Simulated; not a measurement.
# SiC: symmetry broken, then relaxed, part 3 of 4

Aim: for SiC, break the symmetry and see whether a relaxation comes back and disturb the structure and relax it again.

DFT LDA, scalar-relativistic, plane waves, PAW. Earlier steps stand in the parts before.

### Step 6. The reference: the undisturbed cell on the scan's mesh

File input.yaml:

```yaml
crystal:
  lattice:
    - [3.0584217968, 0.0, 0.0]
    - [-1.5292108984, 2.6486709716, 0.0]
    - [0.0, 0.0, 10.0121483168]
  atoms:
    - { symbol: Si, position: [0.6666666667, 0.3333333333, 0.9378414637] }
    - { symbol: Si, position: [0.3333333333, 0.6666666667, 0.4378414637] }
    - { symbol: Si, position: [0.0, 0.0, 0.6879005796] }
    - { symbol: Si, position: [0.0, 0.0, 0.1879005796] }
    - { symbol: C, position: [0.6666666667, 0.3333333333, 0.749807779] }
    - { symbol: C, position: [0.3333333333, 0.6666666667, 0.249807779] }
    - { symbol: C, position: [0.0, 0.0, 0.5004491778] }
    - { symbol: C, position: [0.0, 0.0, 0.0004491778] }
basis:
  ecutwfc: 420
kpoints:
  mp_grid: { grid: [12, 12, 2] }
hamiltonian:
  xc: lda
scf:
  occupations: { method: gaussian, width: 0.05 }
output:
  forces: true
  stress: true
  eigenvalues: true
```

Started as:

```bash
$ dft run input.yaml --threads 2 --pin off --max-ram 5120MiB --backend cpu --events-out ev --progress --plain --runs-dir out
```

Standard output:

```text
Warning: RAYON_NUM_THREADS=2 ignored (pool sized by the plan → 2); use --threads N
Engine: dft, aarch64-unknown-linux-gnu
Pseudopotentials: kind: paw
Pseudopotential: Si, paw, valence charge 4, recommended cutoff 420 eV (normal), Si.paw
Pseudopotential: C, paw, valence charge 4, recommended cutoff 420 eV (normal), C.paw
Functional definition: SPW92
  exchange = slater_x
  correlation = pw_c
Crystal: 8 atoms, lattice volume = 81.106 Å³
Basis set: ecut = 420 eV, 1569 PW (Γ)
Bands: 24, of which v1, the nominal top of the filled ones, is band 16 counted from 1 (15 counted from 0)
Symmetry: 12 space group operations
Space group: P63mc (ITA 186), of the structure as read, at distance tolerance 4.3e-5 Å
k-points: 38 of 288
Non-local potential: Si, projectors of the file, l = 0: 2, l = 1: 2, l = 2: 2
Non-local potential: C, projectors of the file, l = 0: 2, l = 1: 2, l = 2: 1
PAW form: soft (Blöchl's): semilocal exchange-correlation on the pseudo side does not see the compensation charge
PAW frozen core: Si, regenerated for the run's functional, and the local potential with it (the file was generated under x = pbe(κ = 0.804, μ = 0.2195149727645171), c = pbe(β = 0.06672455060314922))
PAW frozen core: C, regenerated for the run's functional, and the local potential with it (the file was generated under x = pbe(κ = 0.804, μ = 0.2195149727645171), c = pbe(β = 0.06672455060314922))
PAW one-centre angular grid: Si, 110 points (default); XC on 64 Gauss nodes
PAW one-centre angular grid: C, 110 points (default); XC on 64 Gauss nodes
Initial density: superposition of atomic densities (neutral atoms: chi_scale 0, normalization atom), corrected by the library's trained network
Initial wavefunctions: pseudopotential atomic-orbital guess
Functional: x = slater, c = lda
SCF iter   1: F=—  HF=-3408.827846 eV  |F-HF|=—  |Δ(HF+E_count)|=         —  Δρ=7.83e-3  dr2=5.13e-2  ethr=1.77e-3  ⟨swp⟩=6.2  Hψ=5142  notcnv=0  defer=5
preconditioner: auto → none  [insulator: Δε(μ)=2.108 eV  Ē_g=11.944 eV  σ=0.050 eV  W_gap=1.00  n_scr=6 (ndim 8)  ℏωp=23.3 eV  f_vac=0.000  D(μ)=0.00/eV (n_scr^D=0)  ε∞_Penn≈4.8]
SCF iter   2: F=—  HF=-3408.813367 eV  |F-HF|=—  |Δ(HF+E_count)|=   1.45e-2  Δρ=2.73e-3  dr2=2.57e-3  ethr=1.60e-4  ⟨swp⟩=2.9  Hψ=1883  notcnv=0  defer=97
SCF iter   3: F=—  HF=-3408.812759 eV  |F-HF|=—  |Δ(HF+E_count)|=   6.08e-4  Δρ=9.21e-4  dr2=2.88e-4  ethr=8.04e-6  ⟨swp⟩=1.0  Hψ=795  notcnv=0  defer=64
automatic band count: iteration 3 solves 23 bands in place of 24: the levels show a gap, and the empty bands left out lie too high to hold charge; the band table lists the bands solved (type scf.n_extra_bands for more)
SCF iter   4: F=—  HF=-3408.812706 eV  |F-HF|=—  |Δ(HF+E_count)|=   5.30e-5  Δρ=7.48e-5  dr2=1.04e-5  ethr=8.99e-7  ⟨swp⟩=2.0  Hψ=1352  notcnv=0  defer=64
SCF iter   5: F=—  HF=-3408.812701 eV  |F-HF|=—  |Δ(HF+E_count)|=   5.16e-6  Δρ=2.23e-5  dr2=4.72e-7  ethr=3.26e-8  ⟨swp⟩=2.0  Hψ=1211  notcnv=0  defer=64
SCF iter   6: F=-3408.812701 eV  HF=-3408.812701 eV  |F-HF|=4.56e-9  |Δ(HF+E_count)|=   4.55e-8  Δρ=8.06e-6  dr2=3.63e-8  ethr=3.13e-10  ⟨swp⟩=9.9  Hψ=4372  notcnv=0
SCF 1 converged in 6 iterations: F = -3408.812701 eV  dr2 = 3.63e-8
SCF converged after 6 iterations
Free energy (F): -3408.812701 eV
Harris-Foulkes:  -3408.812701 eV  (|F-HF|=4.56e-9)
Internal energy: -3408.812701 eV  (E = F + TS)
E sigma→0 (E₀):  -3408.812701 eV
Fermi energy:    10.658497 eV
--- Per-component energies (eV) ---
  E_band       = 114.651163
  E_kinetic    = 547.263600
  E_local      = -421.785260  (includes V_loc(G=0)·N_el)
  E_nonlocal   = 216.706305
  E_hartree    = 127.132701
  E_xc         = -420.372976
  E_vxc        = -439.443563  (∫ρ·V_xc dr)
  E_paw        = -2312.315708  (= ΣΔE_a)
  E_vpaw       = -42.355411  (= ΣTr[D̂ρ^β])
  E_aug_tail   = 0.000061  (compensation charges beyond the density's cutoff)
  E_ewald      = -1146.030076
  E_core_change = 0.588653  (= ΣΔE_core)
  E_smearing   = -0.000000  (= −TS)
  E_closure    = 0.000000  (closes the sum)
  Σ components = -3408.812701   (vs F -3408.812701, Δ=0.00e0)
--- Forces (eV/Å), atoms counted from 1 ---
  atom   1  Si     0.00000000     0.00000000     0.00184391
  atom   2  Si     0.00000000    -0.00000000     0.00184391
  atom   3  Si     0.00000000    -0.00000000    -0.00146448
  atom   4  Si    -0.00000000     0.00000000    -0.00146448
  atom   5  C      0.00000000     0.00000000    -0.00111299
  atom   6  C      0.00000000    -0.00000000    -0.00111299
  atom   7  C      0.00000000     0.00000000     0.00070102
  atom   8  C     -0.00000000    -0.00000000     0.00070102
  max |Σ_I F_I| component: 6.51e-5 eV/Å
--- Stress (GPa, compression-positive) ---
       -0.006957       0.000000      -0.000000
        0.000000      -0.006957      -0.000000
       -0.000000      -0.000000       0.016045
  P = ⅓ Tr σ = 0.0007 GPa (0.007 kbar)
--- Band table (eV; the first three rows and the last of 38) ---
  k-point 0: bands = ["-5.9879", "-4.7855", "-4.7494", "-2.2954", "0.8254", "5.1725", "5.2104", "8.3726", "8.3726", "8.8369", "8.8369", "8.9799", "8.9799", "9.5150", "9.5673", "9.5673", "14.7798", "15.3513", "15.9913", "16.1042", "16.5603", "16.5603", "16.5673"]
  k-point 1: bands = ["-5.6774", "-5.6774", "-3.3725", "-3.3725", "2.3976", "2.3976", "8.0309", "8.0309", "8.5173", "8.5173", "8.5173", "8.5173", "9.3595", "9.3595", "9.3595", "9.3595", "14.9849", "14.9849", "16.4719", "16.4719", "16.6423", "16.6423", "16.6423"]
  k-point 2: bands = ["-5.8649", "-4.6663", "-4.6297", "-2.1909", "0.9390", "5.2145", "5.2549", "7.6873", "8.1360", "8.2914", "8.4374", "8.6984", "8.8037", "9.1239", "9.4335", "9.5177", "15.0844", "15.6216", "15.7996", "16.2267", "16.4892", "16.5749", "16.7140"]
  k-point 37: bands = ["-1.2324", "-1.2324", "-1.1530", "-1.1530", "2.1234", "2.1234", "2.4689", "2.4689", "3.7306", "3.7306", "4.4455", "4.4455", "6.7875", "6.7875", "7.0827", "7.0827", "12.7275", "12.7275", "16.2418", "16.2418", "16.2869", "16.2869", "18.3937"]
```

It took 2.7 s on 2 threads of Arm Neoverse V2, shared host; peak memory 0.31 GiB.

The reference gives a free energy of -3408.8127 eV, pressure 0.00 GPa, largest force 0.002 eV/Å and gap on the mesh 2.18 eV.

### Step 7. Variant: occupations.method tetrahedron_uncorrected, accuracy medium, ecutwfc left out, width left out

input.yaml: that of step 6 with these lines changed.

```diff
@@ -14,4 +14,2 @@
     - { symbol: C, position: [0.0, 0.0, 0.0004491778] }
-basis:
-  ecutwfc: 420
 kpoints:
@@ -21,6 +19,7 @@
 scf:
-  occupations: { method: gaussian, width: 0.05 }
+  occupations: { method: tetrahedron_uncorrected }
 output:
   forces: true
+  eigenvalues: true
   stress: true
-  eigenvalues: true
+accuracy: medium
```

Started as:

```bash
$ dft run input.yaml --threads 2 --pin off --max-ram 5120MiB --backend cpu --events-out ev --progress --plain --runs-dir out
```

Standard output, shortened:

```text
Warning: RAYON_NUM_THREADS=2 ignored (pool sized by the plan → 2); use --threads N
[...]
Pseudopotentials: kind: paw
Pseudopotential: Si, paw, valence charge 4, recommended cutoff 420 eV (normal), Si.paw
Pseudopotential: C, paw, valence charge 4, recommended cutoff 420 eV (normal), C.paw
Functional definition: SPW92
[...]
Crystal: 8 atoms, lattice volume = 81.106 Å³
Basis set: ecut = 420 eV, 1569 PW (Γ)
[...]
  atom   5  C      0.00000000     0.00000000    -0.00130867
  atom   6  C      0.00000000    -0.00000000    -0.00130867
  atom   7  C      0.00000000     0.00000000     0.00090516
  atom   8  C      0.00000000    -0.00000000     0.00090516
[...]
--- Stress (GPa, compression-positive) ---
       -0.007052       0.000000      -0.000000
        0.000000      -0.007052      -0.000000
       -0.000000      -0.000000       0.015814
  P = ⅓ Tr σ = 0.0006 GPa (0.006 kbar)
--- Band table (eV; the first three rows and the last of 38) ---
[... band rows left out ...]
[...]
```

It took 3.3 s on 2 threads of Arm Neoverse V2, shared host; peak memory 0.31 GiB.

| run | ending | energy change | pressure (GPa) | gap (eV) | force (eV/Å) | cycles | time |
| --- | --- | --- | --- | --- | --- | --- | --- |
| step 6 | converged | 0 | 0.0 | 2.18 | 0.00 | 6 | 2.7 s |
| variant | converged | 0.0 meV/atom (σ→0) | 0.0 | 2.18 | 0.00 | 7 | 3.3 s |

The changed input (smearing) leaves the energy the same to the digits printed. Cost: 7 SCF cycles against 6.

### Step 8. The disturbance

Cell sheared at random, sigma 0.01, atoms nudged by 0.01 Å. Displacements in the unstrained cell, with the mean shift removed:

| atom | ux (Å) | uy (Å) | uz (Å) |
| --- | --- | --- | --- |
| Si1 | -0.009 | -0.010 | 0.003 |
| Si2 | 0.009 | 0.003 | 0.007 |
| Si3 | 0.007 | 0.007 | -0.005 |
| Si4 | 0.020 | 0.006 | 0.007 |
| C5 | 0.007 | 0.004 | 0.001 |
| C6 | -0.009 | -0.003 | 0.004 |
| C7 | -0.013 | 0.002 | -0.006 |
| C8 | -0.012 | -0.009 | -0.013 |

Strain (xx, yy, zz, yz, xz, xy; engineering shear): (0.0095, 0.0087, -0.0182, 0.0071, -0.0042, -0.0147).

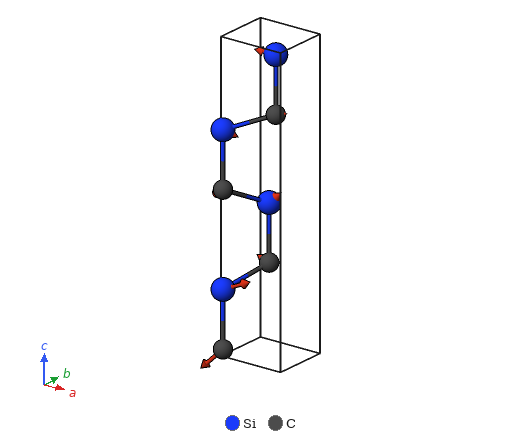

The displacements as arrows, enlarged. Each atom of the cell is drawn once.

### Step 9. Single point of the disturbed structure

File input.yaml:

```yaml
crystal:
  lattice:
    - [3.087460053, -0.0224079845, -0.0063464936]
    - [-1.5631359104, 2.682827584, 0.0125836022]
    - [-0.0207760865, 0.0355717544, 9.8303253488]
  atoms:
    - { symbol: Si, position: [0.6617763095, 0.3295523104, 0.9381669424] }
    - { symbol: Si, position: [0.3368814485, 0.6677470278, 0.43858646] }
    - { symbol: Si, position: [0.003665896, 0.0026486461, 0.6874462192] }
    - { symbol: Si, position: [0.0076758815, 0.0024292778, 0.1886313283] }
    - { symbol: C, position: [0.6696001042, 0.3347656506, 0.7499361628] }
    - { symbol: C, position: [0.3297694282, 0.6655648103, 0.2502202265] }
    - { symbol: C, position: [-0.0038507337, 0.000632527, 0.4998679755] }
    - { symbol: C, position: [-0.0055183343, -0.00334025, -0.0008573145] }
basis:
  ecutwfc: 420
kpoints:
  mp_grid: { grid: [12, 12, 2] }
hamiltonian:
  xc: lda
scf:
  occupations: { method: gaussian, width: 0.05 }
output:
  forces: true
  stress: true
  eigenvalues: true
  write_density: true
  write_potential: true
  elf: true
  volumetric_format: npy
```

Started as:

```bash
$ dft run input.yaml --threads 2 --pin off --max-ram 5120MiB --backend cpu --events-out ev --progress --plain --runs-dir out
```

Standard output, shortened:

```text
Warning: RAYON_NUM_THREADS=2 ignored (pool sized by the plan → 2); use --threads N
[...]
Pseudopotentials: kind: paw
Pseudopotential: Si, paw, valence charge 4, recommended cutoff 420 eV (normal), Si.paw
Pseudopotential: C, paw, valence charge 4, recommended cutoff 420 eV (normal), C.paw
Functional definition: SPW92
[...]
Crystal: 8 atoms, lattice volume = 81.080 Å³
Basis set: ecut = 420 eV, 1591 PW (Γ)
[...]
  atom   5  C      0.12485870    -0.01406315    -0.45688705
  atom   6  C      0.40383782     0.12497592    -0.31260818
  atom   7  C      0.53525325     0.01975195    -0.12035585
  atom   8  C      0.03166193    -0.01403105     0.20092662
[...]
--- Stress (GPa, compression-positive) ---
       -4.972945       3.145853       1.271409
        3.145853      -4.492570      -1.104897
        1.271409      -1.104897      10.238689
  P = ⅓ Tr σ = 0.2577 GPa (2.577 kbar)
--- Band table (eV; the first three rows and the last of 148) ---
[... band rows left out ...]
[...]
```

Run time: 14 s. Hardware: 2 threads of Arm Neoverse V2, shared host; peak memory 0.48 GiB.

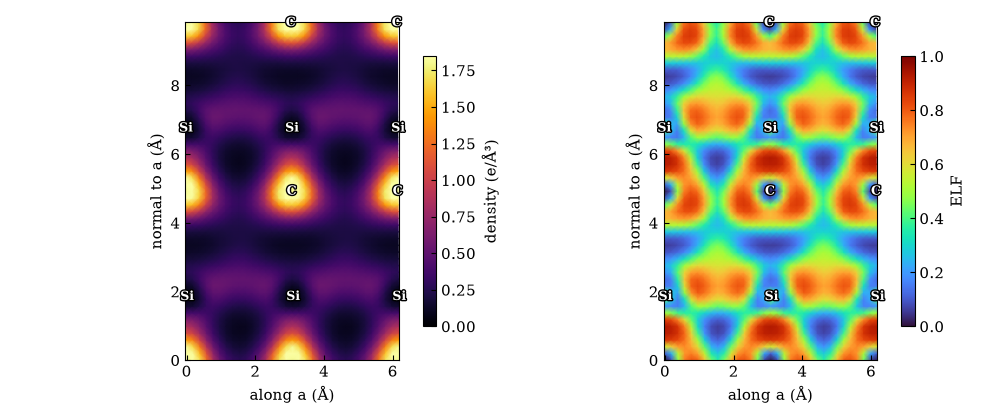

Density (left) and ELF (right) in a lattice plane of the grid's cell (edges 3.09 and 9.83 Å, at 0.001 of the third edge), which holds Si and C. Only atoms in the plane are labelled. Both are smooth fields of the valence electrons: close to the nuclei they are not physical.

Maxima of ELF outside the ion cores: 0.93 on the C–Si line, 0.9 Å from C.

(Part 3 of 4 ends here.)
